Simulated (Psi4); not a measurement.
# SF2 (sulfur difluoride) at CAM-B3LYP/6-31G(d) (density fitting with cc-pvdz-jkfit, spherical functions, sweep point 2)

Aim: the vertical singlet–triplet gap of SF2 (sulfur difluoride) at CAM-B3LYP/6-31G* (density fitting with cc-pvdz-jkfit, spherical functions, sweep point 2), from 2 runs. 

The calculation is run with Psi4 1.11.

2 further runs of the same task are left out: 2 set aside as unsound or not needed.

**What is known from experiment.**

Sulfur difluoride (SF$_2$), free molecule

Sulfur difluoride is a bent triatomic molecule with a singlet ground state, $\tilde{X}\,^1A_1$ [5]. The data below refer to the gas, except for one set of vibrational frequencies measured in a matrix.

Microwave spectroscopy gives an S–F bond length of $1.5921$ Å and an F–S–F angle of $98.20^\circ$, as compiled in a reference work [2]. A second compilation lists $158.8$ pm and $98^\circ$ [1]. The two lengths differ by about $0.4$ pm, while the angles agree to the nearest degree.

The electric dipole moment is tabulated as $3.50 \times 10^{-30}$ C m [3] and as $1.05$ D [4], which are the same value to the precision quoted.

For the vibrational fundamentals of the ground state, a compilation of gas-phase spectroscopy gives $840$ cm$^{-1}$ for the symmetric stretch $\nu_1$, $357$ cm$^{-1}$ for the bend $\nu_2$ and $809$ cm$^{-1}$ for the antisymmetric stretch $\nu_3$ [7]. Later high-resolution work on the gas places $\nu_3$ a few wavenumbers higher. Compiled values for the matrix-isolated molecule are $825.4$, $357.5$ and $799.2$ cm$^{-1}$ in the same order [6]. The matrix values of the two stretches are thus lower by about $15$ and $10$ cm$^{-1}$, whereas the bend is almost unchanged. Anharmonicity puts the observed stretching fundamentals below the corresponding harmonic frequencies, by roughly $10$ cm$^{-1}$.

Three $5p$ Rydberg states have been observed by mass-selective (3+1) resonance-enhanced multiphoton ionization of $^{32}$SF$_2$, made by a pulsed discharge through SF$_6$ and argon in a molecular beam [5]. Their 0–0 band origins, given as three-photon energies above the vibrationless level of the ground state, are $71837$ cm$^{-1}$ for $\tilde{K}(5p_1)$, $72134$ cm$^{-1}$ for $\tilde{L}(5p_2)$ and $72336$ cm$^{-1}$ for $\tilde{M}(5p_3)$ [5]. These are energies between vibrational levels, and neither vertical excitation energies nor maxima of one-photon absorption. The symmetric S–F stretch, read from the band intervals of each progression, is $915$ cm$^{-1}$ in $\tilde{K}$, $912$ cm$^{-1}$ in $\tilde{L}$ and $926$ cm$^{-1}$ in $\tilde{M}$ [5]. These three frequencies describe the excited states and are to be compared with calculations on those states, not on the ground state.

Sources

[1] a printed reference work, on bonding and geometry of period 3 fluorides
[2] a printed reference work, on gas-phase molecular structures of inorganic molecules
[3] a printed reference work, on dipole and quadrupole moments of gas molecules
[4] a printed reference work, on electric dipole moments of small molecules
[5] "Observation of the 5p Rydberg states of sulfur difluoride radical by resonance-enhanced multiphoton ionization spectroscopy" (2008, arXiv:0808.1200)
[6] a printed reference work, on vibrational frequencies of triatomic metal halide molecules
[7] a printed reference work, on vibrational frequencies of triatomic metal halides

The runs below aren't set against these values.

## (1) The structure to begin with

SF2 has 3 atoms, charge 0, and is taken as a singlet. SMILES: `FSF`. The shape is that of a PBE0-D4/def2-TZVP optimisation.

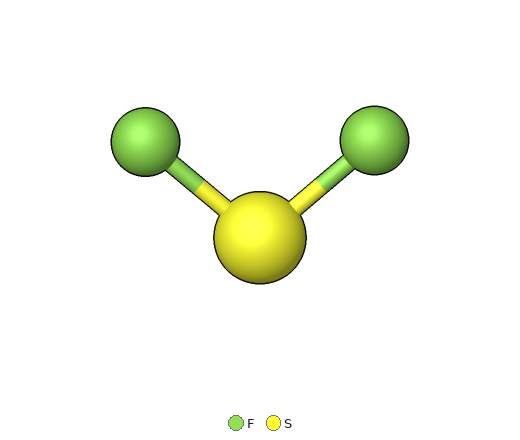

The structure, seen from a chosen angle (fluorine green, sulfur yellow).

## (2) The energy at CAM-B3LYP/6-31G(d) (density fitting with cc-pvdz-jkfit, spherical functions, sweep point 2)

calc.inp reads:

```
memory 1.6 GB

molecule molecule1 {
  0 1
  F      0.440140     1.116450     0.365400
  S     -0.601990     0.126530    -0.315250
  F      0.161840    -1.242970    -0.050150
  symmetry c1
}

set {
  puream               true
  scf_type             df
  dft_radial_points    99
  dft_spherical_points 590
  df_basis_scf         cc-pvdz-jkfit
}

energy('cam-b3lyp/6-31G*')
print_variables()
```

Command:

```console
$ psi4 -i calc.inp -o calc.out -n 1
```

calc.out:

```text
[...]
  Running in c1 symmetry.
[...]
  Nuclear repulsion =  113.601141047721853
[...]
  Multiplicity = 1
[...]
  Nalpha       = 17
  Nbeta        = 17
[...]
    Number of basis functions: 46
[...]
   @DF-RKS iter   1:  -597.70117872259345   -2.08960e-01   7.61637e-03 ADIIS/DIIS
[...]
   @DF-RKS iter   7:  -597.74308885453377   -1.05729e-08   4.34711e-07 DIIS
[...]
    Orbital Energies [Eh]
    ---------------------
    Doubly Occupied:
       1A    -89.078217     2A    -24.801578     3A    -24.801551
       4A     -8.138496     5A     -6.108156     6A     -6.103338
       7A     -6.088037     8A     -1.337486     9A     -1.293388
      10A     -0.808464    11A     -0.624350    12A     -0.585380
      13A     -0.568289    14A     -0.515811    15A     -0.500152
      16A     -0.483292    17A     -0.305559
[...]
  @DF-RKS Final Energy:  -597.74308885453377
   => Energetics <=
    Nuclear Repulsion Energy =            113.6011410477218533
    One-Electron Energy =               -1054.0416616068864641
    Two-Electron Energy =                 377.9781688726394009
    DFT Exchange-Correlation Energy =     -35.2807371680085069
    Empirical Dispersion Energy =           0.0000000000000000
    VV10 Nonlocal Energy =                  0.0000000000000000
    Total Energy =                       -597.7430888545336529
[...]
 Multipole Moments:
 ------------------------------------------------------------------------------------
     Multipole            Electronic (a.u.)      Nuclear  (a.u.)        Total (a.u.)
 ------------------------------------------------------------------------------------
 L = 1.  Multiply by 2.5417464519 to convert [e a0] to [Debye]
 Dipole X            :          0.4295344           -0.8932284           -0.4636941
 Dipole Y            :         -0.0803786            0.1671378            0.0867592
 Dipole Z            :          0.0000000            0.0000000            0.0000000
 Magnitude           :                                                    0.4717408
[...]
```

Wall time 5.4 s (1 thread of Intel Xeon at 2.70GHz, shared host); peak memory 0.42 GiB.

## (3) The triplet, same level

calc.inp reads:

```
memory 1.6 GB

molecule {
  0 3
  F      0.440140     1.116450     0.365400
  S     -0.601990     0.126530    -0.315250
  F      0.161840    -1.242970    -0.050150
  symmetry c1
}

set {
  basis                6-31G*
  reference            uks
  puream               true
  scf_type             df
  dft_radial_points    99
  dft_spherical_points 590
  df_basis_scf         cc-pvdz-jkfit
  maxiter              100
}

E = energy('cam-b3lyp')
```

Command:

```console
$ psi4 -i calc.inp -o calc.out -n 1
```

calc.out:

```text
[...]
  Running in c1 symmetry.
[...]
  Nuclear repulsion =  113.601141047721853
[...]
  Multiplicity = 3
[...]
  Nalpha       = 18
  Nbeta        = 16
[...]
    Number of basis functions: 46
[...]
   @DF-UKS iter   1:  -597.58936124251329   -9.71423e-02   8.12954e-03 DIIS/ADIIS
[...]
   @DF-UKS iter   8:  -597.63973259176248   -4.53582e-08   8.92280e-07 DIIS
[...]
   @S^2 Observed:                2.004801952E+00
[...]
    Orbital Energies [Eh]
    ---------------------
    Alpha Occupied:
       1A    -89.099875     2A    -24.802376     3A    -24.802341
       4A     -8.156460     5A     -6.121645     6A     -6.119704
       7A     -6.118405     8A     -1.348770     9A     -1.302805
      10A     -0.839721    11A     -0.643042    12A     -0.595651
      13A     -0.595195    14A     -0.533023    15A     -0.507934
      16A     -0.503486    17A     -0.358057    18A     -0.202478
    Alpha Virtual:
      19A      0.023870    20A      0.292248    21A      0.350123
      22A      0.375375    23A      0.385100    24A      0.686445
      25A      0.698565    26A      0.705910    27A      0.832757
[...]
  @DF-UKS Final Energy:  -597.63973259176248
   => Energetics <=
    Nuclear Repulsion Energy =            113.6011410477218533
    One-Electron Energy =               -1053.7463332212216756
    Two-Electron Energy =                 377.7905318203019078
    DFT Exchange-Correlation Energy =     -35.2850722385645241
    Empirical Dispersion Energy =           0.0000000000000000
    VV10 Nonlocal Energy =                  0.0000000000000000
    Total Energy =                       -597.6397325917624812
[...]
 Multipole Moments:
 ------------------------------------------------------------------------------------
     Multipole            Electronic (a.u.)      Nuclear  (a.u.)        Total (a.u.)
 ------------------------------------------------------------------------------------
 L = 1.  Multiply by 2.5417464519 to convert [e a0] to [Debye]
 Dipole X            :          0.6264379           -0.8932284           -0.2667905
 Dipole Y            :         -0.1172725            0.1671378            0.0498653
 Dipole Z            :          0.0000000            0.0000000            0.0000000
 Magnitude           :                                                    0.2714106
[...]
```

Wall time 9 s (1 thread of Intel Xeon at 2.70GHz, shared host); peak memory 0.42 GiB.

## (4) Outcome

At CAM-B3LYP/6-31G* (density fitting with cc-pvdz-jkfit, spherical functions, sweep point 2):

```
                                        quantity          value
                           singlet: total energy  -597.74309 Eh
                          singlet: dipole moment         1.20 D
                            singlet: HOMO energy       -8.31 eV
                            singlet: LUMO energy        0.03 eV
                          singlet: HOMO–LUMO gap        8.34 eV
                           triplet: total energy  -597.63973 Eh
                          triplet: dipole moment         0.69 D
     triplet: HOMO energy (highest over α and β)       -5.51 eV
      triplet: LUMO energy (lowest over α and β)       -2.80 eV
                                   triplet: ⟨S²⟩          2.005
vertical energy of the triplet above the singlet       2.812 eV
```

What this shows: At this shape the triplet lies 2.81 eV (271 kJ/mol) above the singlet.
